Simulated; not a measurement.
# CaO: the cell at several levels of theory

How does the equilibrium cell of the published phase of CaO (Fm-3m) depend on the functional? It is relaxed with PBE, r2SCAN, PBEsol, LDA and HSE06.

The runs shown are made with an electronic-structure code. PAW datasets, plane waves, zero pressure. Computed at 0 K without zero-point motion; spin polarisation is off.

**Measured values to compare with.**

From a printed reference work, textbook, for a bulk crystal of CaO: lattice constant a 4.8105 Å.

How close the calculation comes is told below.

### 1 Starting point

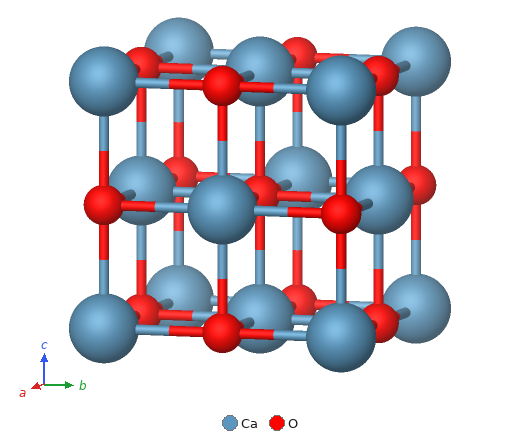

The structure, slightly off an axis: calcium blue, oxygen red. The conventional cell is drawn.

As a file:

Space group Fm-3m (No. 225). a = 4.813 Å, b = 4.813 Å, c = 4.813 Å, α = 90.00°, β = 90.00°, γ = 90.00°
| atom | site | symmetry | x | y | z |
| --- | --- | --- | --- | --- | --- |
| Ca | 4a | m-3m | 0.0000 | 0.0000 | 0.0000 |
| O | 4b | m-3m | 0.5000 | 0.0000 | 0.0000 |

### 2 Relaxing with PBE

input.yaml reads:

```yaml
crystal:
  lattice:
    - [0.0, 2.4065, 2.4065]
    - [2.4065, 0.0, 2.4065]
    - [2.4065, 2.4065, 0.0]
  atoms:
    - { symbol: Ca, position: [0.0, 0.0, 0.0] }
    - { symbol: O, position: [0.5, 0.5, 0.5] }
kpoints:
  mp_grid: { grid: [8, 8, 8] }
hamiltonian:
  xc: pbe
scf:
  occupations: { method: fermi_dirac, width: 0.02 }
relax:
  f_tol: 0.005
  cell: {}
```

The run is started by

```
$ dft run input.yaml --threads 1 --pin off --max-ram 2304MiB --backend cpu --events-out ev --progress --plain --runs-dir out
```

The log of the run:

```text
Warning: RAYON_NUM_THREADS=1 ignored (pool sized by the plan → 1); use --threads N
Engine: dft, x86_64-unknown-linux-gnu
Pseudopotentials: kind: paw
Pseudopotential: Ca, paw, valence charge 10, recommended cutoff 420 eV (normal), Ca.paw
Pseudopotential: O, paw, valence charge 6, recommended cutoff 420 eV (normal), O.paw
Functional definition: PBE
  parameter kappa = 0.804
  parameter beta = 0.06672455060314922
  exchange = pbe_x(kappa = kappa, mu = beta*pi^2/3)
  correlation = pbe_c(beta = beta)
Crystal: 2 atoms, lattice volume = 27.873 Å³
Basis set: ecut = 420 eV, 537 PW (Γ), exchange–correlation on 48×48×48 points (8 copies of the dense FFT grid, shifted against one another)
Bands: 12, of which v1, the nominal top of the filled ones, is band 8 counted from 1 (7 counted from 0)
Symmetry: 48 space group operations
Space group: Fm-3m (ITA 225), of the structure as read, at distance tolerance 3.0e-5 Å
k-points: 29 of 512
Non-local potential: Ca, projectors of the file, l = 0: 3, l = 1: 2, l = 2: 2
Non-local potential: O, projectors of the file, l = 0: 2, l = 1: 2, l = 2: 1
PAW form: soft (Blöchl's): semilocal exchange-correlation on the pseudo side does not see the compensation charge
PAW one-centre angular grid: Ca, 110 points (default); XC on 64 Gauss nodes
PAW one-centre angular grid: O, 110 points (default); XC on 64 Gauss nodes
Initial density: superposition of atomic densities (neutral atoms: chi_scale 0, normalization atom), corrected by the library's trained network
Initial wavefunctions: pseudopotential atomic-orbital guess
Functional: x = pbe(κ = 0.804, μ = 0.2195149727645171), c = pbe(β = 0.06672455060314922)
SCF iter   1: F=—  HF=-2387.721754 eV  |F-HF|=—  |Δ(HF+E_count)|=         —  Δρ=1.22e-3  dr2=3.52e-4  ethr=1.77e-3  ⟨swp⟩=7.5  Hψ=2456  notcnv=0
preconditioner: auto → none  [insulator: Δε(μ)=3.654 eV  Ē_g=18.096 eV  σ=0.020 eV  W_gap=1.00  n_scr=8 (ndim 8)  ℏωp=26.3 eV  f_vac=0.000  D(μ)=0.00/eV (n_scr^D=0)  ε∞_Penn≈3.1]
SCF iter   2: F=—  HF=-2387.722002 eV  |F-HF|=—  |Δ(HF+E_count)|=   2.48e-4  Δρ=2.28e-3  dr2=1.40e-3  ethr=2.20e-6  ⟨swp⟩=2.1  Hψ=879  notcnv=0
SCF iter   3: F=—  HF=-2387.721739 eV  |F-HF|=—  |Δ(HF+E_count)|=   2.63e-4  Δρ=7.96e-4  dr2=1.84e-4  ethr=2.20e-6  ⟨swp⟩=2.0  Hψ=481  notcnv=0
SCF iter   4: F=—  HF=-2387.721740 eV  |F-HF|=—  |Δ(HF+E_count)|=   5.74e-7  Δρ=1.77e-4  dr2=7.25e-6  ethr=1.15e-6  ⟨swp⟩=2.0  Hψ=437  notcnv=0
SCF iter   5: F=—  HF=-2387.721762 eV  |F-HF|=—  |Δ(HF+E_count)|=   2.19e-5  Δρ=1.16e-4  dr2=3.95e-6  ethr=4.53e-8  ⟨swp⟩=1.0  Hψ=348  notcnv=0
SCF iter   6: F=—  HF=-2387.721761 eV  |F-HF|=—  |Δ(HF+E_count)|=   7.00e-7  Δρ=5.81e-5  dr2=9.89e-7  ethr=2.47e-8  ⟨swp⟩=1.1  Hψ=351  notcnv=0
SCF iter   7: F=—  HF=-2387.721761 eV  |F-HF|=—  |Δ(HF+E_count)|=   2.03e-7  Δρ=1.91e-5  dr2=1.06e-7  ethr=6.18e-9  ⟨swp⟩=1.9  Hψ=386  notcnv=0
SCF iter   8: F=-2387.721761 eV  HF=-2387.721761 eV  |F-HF|=1.21e-8  |Δ(HF+E_count)|=   2.14e-8  Δρ=6.93e-6  dr2=1.39e-8  ethr=6.25e-10  ⟨swp⟩=4.0  Hψ=883  notcnv=0
SCF 1 converged in 8 iterations: F = -2387.721761 eV  dr2 = 1.39e-8
relax step   1: F+E_penalty+E_count = -2387.72176078 eV  Δ(F+E_penalty+E_count) = +0.000e0 eV  max|allowed force component| = 6.390e-29 eV/Å  Δτ_max = 0.0000 Å  P = +1.199 GPa  Ω = 27.873 Å³  (8 SCF iters, dr2 threshold 1.00e-7 eV, accepted)
Crystal: 2 atoms, lattice volume = 28.234 Å³
Initial density: handed on by an earlier stage of this run
Initial wavefunctions: those handed on with the density
iter 1 solved again at ethr=6.61e-7 eV; its pass at ethr=3.10e-3 eV (dr2=1.06e-4 eV) is discarded
SCF iter   1: F=—  HF=-2387.721871 eV  |F-HF|=—  |Δ(HF+E_count)|=         —  Δρ=5.87e-4  dr2=9.16e-5  ethr=6.61e-7  ⟨swp⟩=2.0  Hψ=2478  notcnv=0
preconditioner: auto → none  [insulator: Δε(μ)=3.664 eV  Ē_g=18.048 eV  σ=0.020 eV  W_gap=1.00  n_scr=8 (ndim 8)  ℏωp=26.1 eV  f_vac=0.000  D(μ)=0.00/eV (n_scr^D=0)  ε∞_Penn≈3.1]
SCF iter   2: F=—  HF=-2387.721892 eV  |F-HF|=—  |Δ(HF+E_count)|=   2.04e-5  Δρ=2.48e-4  dr2=1.29e-5  ethr=5.72e-7  ⟨swp⟩=2.8  Hψ=641  notcnv=0
SCF iter   3: F=—  HF=-2387.721901 eV  |F-HF|=—  |Δ(HF+E_count)|=   9.60e-6  Δρ=7.71e-5  dr2=1.43e-6  ethr=8.08e-8  ⟨swp⟩=2.9  Hψ=604  notcnv=0
SCF iter   4: F=—  HF=-2387.721903 eV  |F-HF|=—  |Δ(HF+E_count)|=   1.72e-6  Δρ=1.09e-4  dr2=2.83e-6  ethr=1.25e-9  ⟨swp⟩=5.0  Hψ=1212  notcnv=0
SCF iter   5: F=-2387.721902 eV  HF=-2387.721902 eV  |F-HF|=7.31e-9  |Δ(HF+E_count)|=   6.53e-7  Δρ=9.59e-6  dr2=1.55e-8  ethr=1.25e-9  ⟨swp⟩=3.0  Hψ=1217  notcnv=0
SCF 2 converged in 5 iterations: F = -2387.721902 eV  dr2 = 1.55e-8
relax step   2: F+E_penalty+E_count = -2387.72190224 eV  Δ(F+E_penalty+E_count) = -1.415e-4 eV  max|allowed force component| = 4.437e-30 eV/Å  Δτ_max = 0.0000 Å  P = -0.246 GPa  Ω = 28.234 Å³  energy of the carried Pulay correction = -9.140e-4 eV  (5 SCF iters, dr2 threshold 2.00e-7 eV, accepted)
Crystal: 2 atoms, lattice volume = 28.172 Å³
iter 1 solved again at ethr=1.84e-8 eV; its pass at ethr=3.10e-3 eV (dr2=2.94e-6 eV) is discarded
SCF iter   1: F=—  HF=-2387.722082 eV  |F-HF|=—  |Δ(HF+E_count)|=         —  Δρ=1.02e-4  dr2=2.62e-6  ethr=1.84e-8  ⟨swp⟩=2.0  Hψ=2397  notcnv=0
preconditioner: auto → none  [insulator: Δε(μ)=3.657 eV  Ē_g=18.055 eV  σ=0.020 eV  W_gap=1.00  n_scr=8 (ndim 8)  ℏωp=26.2 eV  f_vac=0.000  D(μ)=0.00/eV (n_scr^D=0)  ε∞_Penn≈3.1]
SCF iter   2: F=—  HF=-2387.722107 eV  |F-HF|=—  |Δ(HF+E_count)|=   2.51e-5  Δρ=4.39e-5  dr2=3.70e-7  ethr=1.64e-8  ⟨swp⟩=2.2  Hψ=550  notcnv=0
SCF iter   3: F=-2387.722107 eV  HF=-2387.722107 eV  |F-HF|=2.16e-8  |Δ(HF+E_count)|=   2.00e-7  Δρ=1.03e-5  dr2=1.88e-8  ethr=9.48e-10  ⟨swp⟩=3.9  Hψ=997  notcnv=0
SCF 3 converged in 3 iterations: F = -2387.722107 eV  dr2 = 1.88e-8
relax step   3: F+E_penalty+E_count = -2387.72210731 eV  Δ(F+E_penalty+E_count) = -2.051e-4 eV  max|allowed force component| = 5.338e-29 eV/Å  Δτ_max = 0.0000 Å  P = -0.003 GPa  Ω = 28.172 Å³  energy of the carried Pulay correction = -7.574e-4 eV  (3 SCF iters, dr2 threshold 1.52e-7 eV, accepted)
Initial wavefunctions: pseudopotential atomic-orbital guess (no wavefunctions were taken with the density)
iter 1 solved again at ethr=5.45e-6 eV; its pass at ethr=3.10e-3 eV (dr2=8.72e-4 eV) is discarded
SCF iter   1: F=—  HF=-2387.722661 eV  |F-HF|=—  |Δ(HF+E_count)|=         —  Δρ=1.71e-4  dr2=3.76e-7  ethr=5.45e-6  ⟨swp⟩=2.5  Hψ=3213  notcnv=0
eigensolver tolerance schedule: the retry pair's looser diagonalisation over-reported the residual by 2318.59 of it (diagonalisation noise at an unbounded share of the residual, at the tolerance the schedule requests for it); recorded, not acted on — ethr = c·dr2/N_el stays at c = 1.0e-1
preconditioner: auto → none  [insulator: Δε(μ)=3.658 eV  Ē_g=18.055 eV  σ=0.020 eV  W_gap=1.00  n_scr=8 (ndim 8)  ℏωp=26.2 eV  f_vac=0.000  D(μ)=0.00/eV (n_scr^D=0)  ε∞_Penn≈3.1]
SCF iter   2: F=—  HF=-2387.722759 eV  |F-HF|=—  |Δ(HF+E_count)|=   9.78e-5  Δρ=8.65e-5  dr2=2.13e-7  ethr=2.35e-9  ⟨swp⟩=2.7  Hψ=576  notcnv=0
SCF iter   3: F=—  HF=-2387.722776 eV  |F-HF|=—  |Δ(HF+E_count)|=   1.78e-5  Δρ=4.64e-5  dr2=1.05e-7  ethr=1.33e-9  ⟨swp⟩=2.0  Hψ=449  notcnv=0
SCF iter   4: F=—  HF=-2387.722782 eV  |F-HF|=—  |Δ(HF+E_count)|=   5.86e-6  Δρ=2.61e-6  dr2=5.68e-10  ethr=6.57e-10  ⟨swp⟩=2.0  Hψ=454  notcnv=0
SCF iter   5: F=—  HF=-2387.722782 eV  |F-HF|=—  |Δ(HF+E_count)|=   1.48e-8  Δρ=6.23e-7  dr2=5.03e-11  ethr=3.55e-12  ⟨swp⟩=2.0  Hψ=441  notcnv=0
SCF iter   6: F=-2387.722782 eV  HF=-2387.722782 eV  |F-HF|=1.05e-11  |Δ(HF+E_count)|=  1.05e-11  Δρ=7.43e-8  dr2=2.35e-13  ethr=1.00e-12  ⟨swp⟩=5.0  Hψ=1256  notcnv=0
SCF 4 converged in 6 iterations: F = -2387.722782 eV  dr2 = 2.35e-13
relax step   4: F+E_penalty+E_count = -2387.72278213 eV  Δ(F+E_penalty+E_count) = -6.748e-4 eV  max|allowed force component| = 4.917e-29 eV/Å  Δτ_max = 0.0000 Å  P = +0.047 GPa  Ω = 28.172 Å³  stress off target by 4.72e-2 GPa  SCF on the basis re-selected at this cell (its energy is not comparable with the rows above)  (6 SCF iters)
basis re-selected at this cell: Δ(F+E_penalty+E_count) = -6.748e-4 eV, ΔP = +0.050 GPa vs the last step (what re-selecting the basis moved, of the pressure what is left beyond the Pulay correction that the steps carried, after the strain that the cell walked since its last selection, with what the two solves' SCF thresholds leave and, on support functions, any second-order correction that the steps lacked; it is no measure of the basis error at this ecutwfc). This SCF's stress stands 4.72e-2 GPa from its target on what of the cell is left free (relax.cell.stress_tol is 5.00e-2 GPa) and its largest allowed force component is 4.92e-29 eV/Å (relax.f_tol is 5.00e-3 eV/Å): within both
SCF converged after 6 iterations
Free energy (F): -2387.722782 eV
Harris-Foulkes:  -2387.722782 eV  (|F-HF|=1.05e-11)
Internal energy: -2387.722782 eV  (E = F + TS)
E sigma→0 (E₀):  -2387.722782 eV
Fermi energy:    9.361709 eV
--- Per-component energies (eV) ---
  E_band       = -103.873565
  E_kinetic    = 455.703550
  E_local      = -899.290309  (includes V_loc(G=0)·N_el)
  E_nonlocal   = 111.441031
  E_hartree    = 298.227860
  E_xc         = -213.174744
  E_vxc        = -268.190410  (∫ρ·V_xc dr)
  E_paw        = -1016.250261  (= ΣΔE_a)
  E_vpaw       = -99.995533  (= ΣTr[D̂ρ^β])
  E_aug_tail   = 0.002387  (compensation charges beyond the density's cutoff)
  E_ewald      = -1124.382296
  E_smearing   = -0.000000  (= −TS)
  E_closure    = -0.000000  (closes the sum)
  Σ components = -2387.722782   (vs F -2387.722782, Δ=0.00e0)
--- Forces (eV/Å), atoms counted from 1 ---
  atom   1  Ca    -0.00000000     0.00000000     0.00000000
  atom   2  O      0.00000000    -0.00000000     0.00000000
  max |Σ_I F_I| component: 1.04e-28 eV/Å
--- Stress (GPa, compression-positive) ---
        0.047222      -0.000000      -0.000000
       -0.000000       0.047222      -0.000000
       -0.000000      -0.000000       0.047222
  P = ⅓ Tr σ = 0.0472 GPa (0.472 kbar)
--- Relaxed structure (3 steps of the walk, 3 accepted, 1 SCFs on fresh bases) ---
  F+E_penalty+E_count = -2387.72278213 eV   max|allowed force component| = 4.917e-29 eV/Å   (the final SCF, on the basis selected at the relaxed cell)
  cell:  # Å, volume = 28.1716 Å³
    - [9.171669659212063e-34, 2.4150560108765173, 2.4150560108765173]
    - [2.4150560108765173, 1.1209818472370299e-33, 2.4150560108765173]
    - [2.4150560108765173, 2.4150560108765173, 1.8343339318424127e-33]
  atoms:
    - { symbol: Ca, position: [-3.2012132879902116e-34, 1.7339905309946004e-34, 2.53429385299217e-34] }
    - { symbol: O, position: [0.49999999999999994, 0.49999999999999994, 0.49999999999999994] }
```

It took 1.5 s on 1 thread of Intel Xeon 6975P-C (Granite Rapids), shared host; peak memory 0.34 GiB.

Step by step:

| step | energy change (meV/atom) | largest force (eV/Å) | pressure (GPa) | volume (Å³/atom) |
| --- | --- | --- | --- | --- |
| 1 | 0.0 | 0.0000 | 1.20 | 13.937 |
| 2 | -0.1 | 0.0000 | -0.25 | 14.117 |
| 3 | -0.2 | 0.0000 | 0.00 | 14.086 |
| 4 | -0.5 | 0.0000 | 0.05 | 14.086 |

Step 4 solves the same cell on a plane-wave basis chosen anew, so the energy can jump there without a move.

The table lists every geometry solved, with passes on a fresh basis, whose energies don't compare exactly with the rows above.

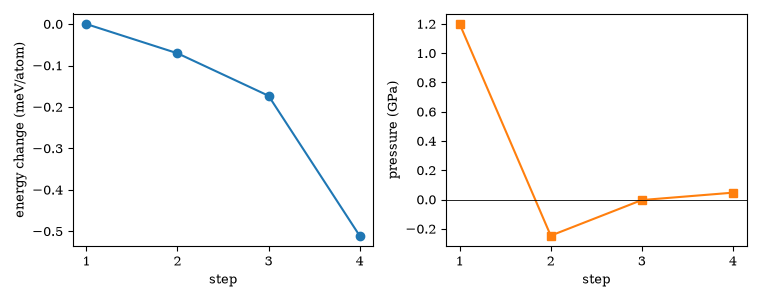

How energy and pressure fell into place.

|  | before | after | change |
| --- | --- | --- | --- |
| a (Å) | 4.813 | 4.830 | +0.36 % |
| volume (Å³/atom) | 13.937 | 14.086 | +1.07 % |
| shortest distance (Å) | 2.406 | 2.415 | +0.36 % |
| space group | Fm-3m | Fm-3m | same |

(Continued in part 2 of 4.)
